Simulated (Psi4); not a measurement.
**C3H2O (propiolaldehyde): CAM-B3LYP/6-311+G(d,p)**

What is the energy change on altering one bond length of C3H2O (propiolaldehyde) at CAM-B3LYP/6-311+G**? 

Program for the calculation: Psi4 1.11.

2 further runs of the same task are left out: 1 that didn't finish, 1 set aside as unsound or not needed.

**Experimental background.**

Propynal (HC≡C–CHO), free molecule: measured structure, rotational constants and dipole moment

Rotational spectroscopy gives the most precise data. A least-squares fit to Fourier-transform microwave and millimetre-wave lines of the main isotopologue in the gas phase, new lines being combined with literature ones, yields A = 68035.25798 ± 0.00032 MHz, B = 4826.223741 ± 0.000022 MHz and C = 4499.591856 ± 0.000023 MHz (S reduction, Iʳ representation) [2]. An earlier fit tabulated beside it differs by about 1 kHz in A and 0.1 kHz in B and C [2]. The constants belong to the ground vibrational state, and zero-point motion changes them by far more than these uncertainties, so constants computed from an equilibrium geometry need a vibrational correction before comparison.

Electron diffraction on the gas, analysed together with microwave data, gives the individual bond lengths and angles. A reference work lists these thermal-average (r_g) distances from a 1972 study: C≡C 1.211 ± 0.006 Å, C=O 1.214 ± 0.005 Å, C–C 1.4527 ± 0.0023 Å, acetylenic C–H 1.085 ± 0.007 Å and aldehyde C–H 1.130 ± 0.006 Å [1]. The C≡C and C=O lengths differ by less than their uncertainties, whereas the aldehyde C–H bond is clearly longer than the acetylenic one.

The angles from the same study refer to the zero-point average structure: C–C=O is 124.2 ± 0.2°, O=C–H 122.1 ± 0.8° and C≡C–C 178.6 ± 0.3° [1]. The chain is thus slightly bent, with the triple bond anti to C=O [1]. Because distances and angles are averaged differently, they do not form a single consistent geometry.

For the total electric dipole moment, a reference work gives 2.47 D [3], slightly above the usual value of about 2.4 D.

Sources

[1] a printed reference work, on gas-phase structures of small organic molecules
[2] "High Spectral Resolution Observations of Propynal (HCCCHO) towards TMC-1 from the GOTHAM Large Program on the Green Bank Telescope" (2024, arXiv:2409.16435)
[3] a printed reference work, on electric dipole moments of carbon-containing molecules

This is context; the session makes no direct comparison.

### Step 1. The structure to begin with

The species is C3H2O (6 atoms), meant as a singlet with charge 0. As SMILES, `C#CC=O`. The coordinates come from a PBE0-D4/def2-TZVP relaxation.

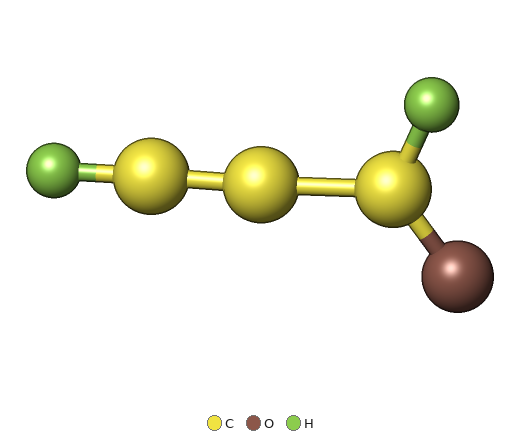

The structure, seen from a chosen angle (carbon yellow, oxygen brown, hydrogen green).

### Step 2. The energy at CAM-B3LYP/6-311+G(d,p)

calc.in reads:

```
memory 1600 MB

molecule geom {
  0 1
  C     -0.362100     1.068300    -1.031800
  C     -0.096200     0.205600    -0.238600
  C      0.272800    -0.794900     0.734400
  O     -0.319100    -1.829900     0.889400
  H     -0.613300     1.822400    -1.741500
  H      1.160000    -0.535700     1.342000
  units angstrom
  symmetry c1
}

set globals {
  basis 6-311+G**
  puream true
  e_convergence 1e-09
  d_convergence 1e-08
  scf_type pk
  dft_radial_points 99
  dft_spherical_points 590
}

energy_value, wavefunction = energy('cam-b3lyp', return_wfn=True)
```

The run is started by

```console
$ psi4 -n 1 calc.in calc.out
```

calc.out:

```text
[...]
  Running in c1 symmetry.
[...]
  Nuclear repulsion =   89.271270824397206
[...]
  Multiplicity = 1
[...]
  Nalpha       = 14
  Nbeta        = 14
[...]
    Number of basis functions: 100
[...]
   @RKS iter   1:  -190.43211218149966   -7.44548e-01   6.51597e-03 DIIS/ADIIS
[...]
   @RKS iter  12:  -190.61377725107019   -8.04334e-12   4.76351e-09 DIIS
[...]
    Orbital Energies [Eh]
    ---------------------
    Doubly Occupied:
       1A    -19.221678     2A    -10.373762     3A    -10.286354
       4A    -10.278107     5A     -1.162874     6A     -0.881902
       7A     -0.764382     8A     -0.638178     9A     -0.602056
      10A     -0.543896    11A     -0.500917    12A     -0.382758
      13A     -0.381590    14A     -0.359332
[...]
  @RKS Final Energy:  -190.61377725107019
   => Energetics <=
    Nuclear Repulsion Energy =             89.2712708243972060
    One-Electron Energy =                -434.2757874951495296
    Two-Electron Energy =                 172.9919209026379008
    DFT Exchange-Correlation Energy =     -18.6011814829557665
    Empirical Dispersion Energy =           0.0000000000000000
    VV10 Nonlocal Energy =                  0.0000000000000000
    Total Energy =                       -190.6137772510701893
[...]
 Multipole Moments:
 ------------------------------------------------------------------------------------
     Multipole            Electronic (a.u.)      Nuclear  (a.u.)        Total (a.u.)
 ------------------------------------------------------------------------------------
 L = 1.  Multiply by 2.5417464519 to convert [e a0] to [Debye]
 Dipole X            :         -0.3262671            0.7469126            0.4206455
 Dipole Y            :         -0.8800060            1.9709284            1.0909224
 Dipole Z            :          0.2864306           -0.6274852           -0.3410545
 Magnitude           :                                                    1.2179379
[...]
```

It took 11 s on 1 thread of AMD EPYC 9R45 (Zen 5), shared host; peak memory 0.78 GiB.

### Step 3. The distorted shape: energy and gradient at CAM-B3LYP/6-311+G(d,p)

run.py reads:

```python
import psi4

psi4.set_memory('1600 MB')
psi4.set_num_threads(1)
psi4.set_output_file('output.dat', False)

geom = psi4.geometry("""
C      0.65794217     4.36579458    -2.30130281
C      1.16042034     2.73552785    -0.80237204
C      1.85772928     0.84485687     1.03633148
O     -0.60301161    -3.45800984     1.68072242
H      0.18324296     5.79083705    -3.64244144
H      3.53429430     1.33467388     2.18452907
units au
symmetry c1
no_reorient
no_com
""")

psi4.set_options({
    'puream': True,
    'e_convergence': 1e-09,
    'd_convergence': 1e-08,
    'scf_type': 'pk',
    'dft_radial_points': 99,
    'dft_spherical_points': 590,
})

e_tot, wfn = psi4.gradient("cam-b3lyp/6-311+G**", return_wfn=True)
psi4.oeprop(wfn, "DIPOLE", "MAYER_INDICES", "MULLIKEN_CHARGES")
print('gradient / Eh bohr^-1')
print(e_tot.np.round(6))
print(f'energy = {wfn.energy():.10f} Eh')
```

The run is started by

```console
$ python run.py
```

output.dat (excerpt; [...] marks lines left out):

```text
[...]
  Running in c1 symmetry.
[...]
  Nuclear repulsion =   70.914948241204769
[...]
  Multiplicity = 1
[...]
  Nalpha       = 14
  Nbeta        = 14
[...]
    Number of basis functions: 100
[...]
   @RKS iter   1:  -189.75988265893824   -9.13449e-01   9.86713e-03 DIIS/ADIIS
[...]
   @RKS iter  27:  -190.27451857517946   -2.92744e-12   2.90851e-09 DIIS
[...]
  @RKS Final Energy:  -190.27451857517946
   => Energetics <=
    Nuclear Repulsion Energy =             70.9149482412047689
    One-Electron Energy =                -397.5503050803413316
    Two-Electron Energy =                 154.7200855970603186
    DFT Exchange-Correlation Energy =     -18.3592473331032551
    Empirical Dispersion Energy =           0.0000000000000000
    VV10 Nonlocal Energy =                  0.0000000000000000
    Total Energy =                       -190.2745185751794565
[...]
  -Total Gradient:
     Atom            X                  Y                   Z
    ------   -----------------  -----------------  -----------------
       1        0.007355686253    -0.013468028791     0.015181513790
       2       -0.028311219626     0.055906369343    -0.061095858662
       3        0.031958903700    -0.012192819251     0.035875230088
       4       -0.018668914920    -0.032864452926     0.005031979928
       5        0.000792915147     0.000735465573     0.000218565178
       6        0.006871114403     0.001886288466     0.004785409746
[...]
 Multipole Moments:
 ------------------------------------------------------------------------------------
     Multipole            Electronic (a.u.)      Nuclear  (a.u.)        Total (a.u.)
 ------------------------------------------------------------------------------------
 L = 1.  Multiply by 2.5417464519 to convert [e a0] to [Debye]
 Dipole X            :        -20.1291204           20.9499951            0.8208747
 Dipole Y            :        -24.8258195           27.1385080            2.3126885
 Dipole Z            :         -0.3688531           -0.4161932           -0.7850464
 Magnitude           :                                                    2.5765599
[...]
  Mulliken Charges: (a.u.)
   Center  Symbol    Alpha    Beta     Spin     Total
       1     C     3.43337  3.43337  0.00000 -0.86673
       2     C     2.59035  2.59035  0.00000  0.81929
       3     C     3.06251  3.06251  0.00000 -0.12502
[...]
```

The script printed:

```text
gradient / Eh bohr^-1
[[ 0.007356 -0.013468  0.015182]
 [-0.028311  0.055906 -0.061096]
 [ 0.031959 -0.012193  0.035875]
 [-0.018669 -0.032864  0.005032]
 [ 0.000793  0.000735  0.000219]
 [ 0.006871  0.001886  0.004785]]
energy = -190.2745185752 Eh
```

Run time: 23 s. Hardware: 1 thread of AMD EPYC 9R45 (Zen 5), shared host; peak memory 0.89 GiB.

### Step 4. Outcome

At CAM-B3LYP/6-311+G**:

| quantity | value |
| --- | --- |
| first shape: total energy | -190.61378 Eh |
| first shape: dipole moment | 3.10 D |
| first shape: HOMO energy | -9.78 eV |
| first shape: LUMO energy | -1.11 eV |
| first shape: HOMO–LUMO gap | 8.67 eV |
| distorted shape: total energy | -190.27452 Eh |
| distorted shape: dipole moment | 6.55 D |
| distorted shape: HOMO energy | -9.26 eV |
| distorted shape: LUMO energy | -3.69 eV |
| distorted shape: HOMO–LUMO gap | 5.56 eV |
| distorted shape: largest force on an atom | 4.500 eV/Å |
| energy change with the C3–O4 bond stretched from 1.202 to 2.645 Å | 9.232 eV |

In words: With the C3–O4 bond stretched from 1.202 to 2.645 Å the energy rises by 9.23 eV (891 kJ/mol). The first shape isn't relaxed at this level, so the change isn't measured from a minimum. A restricted reference can't describe the breaking bond well at this length. Mulliken charges (distorted shape) run from -0.87 on C1 to +0.82 on C2; in a basis this large or diffuse they mean little.
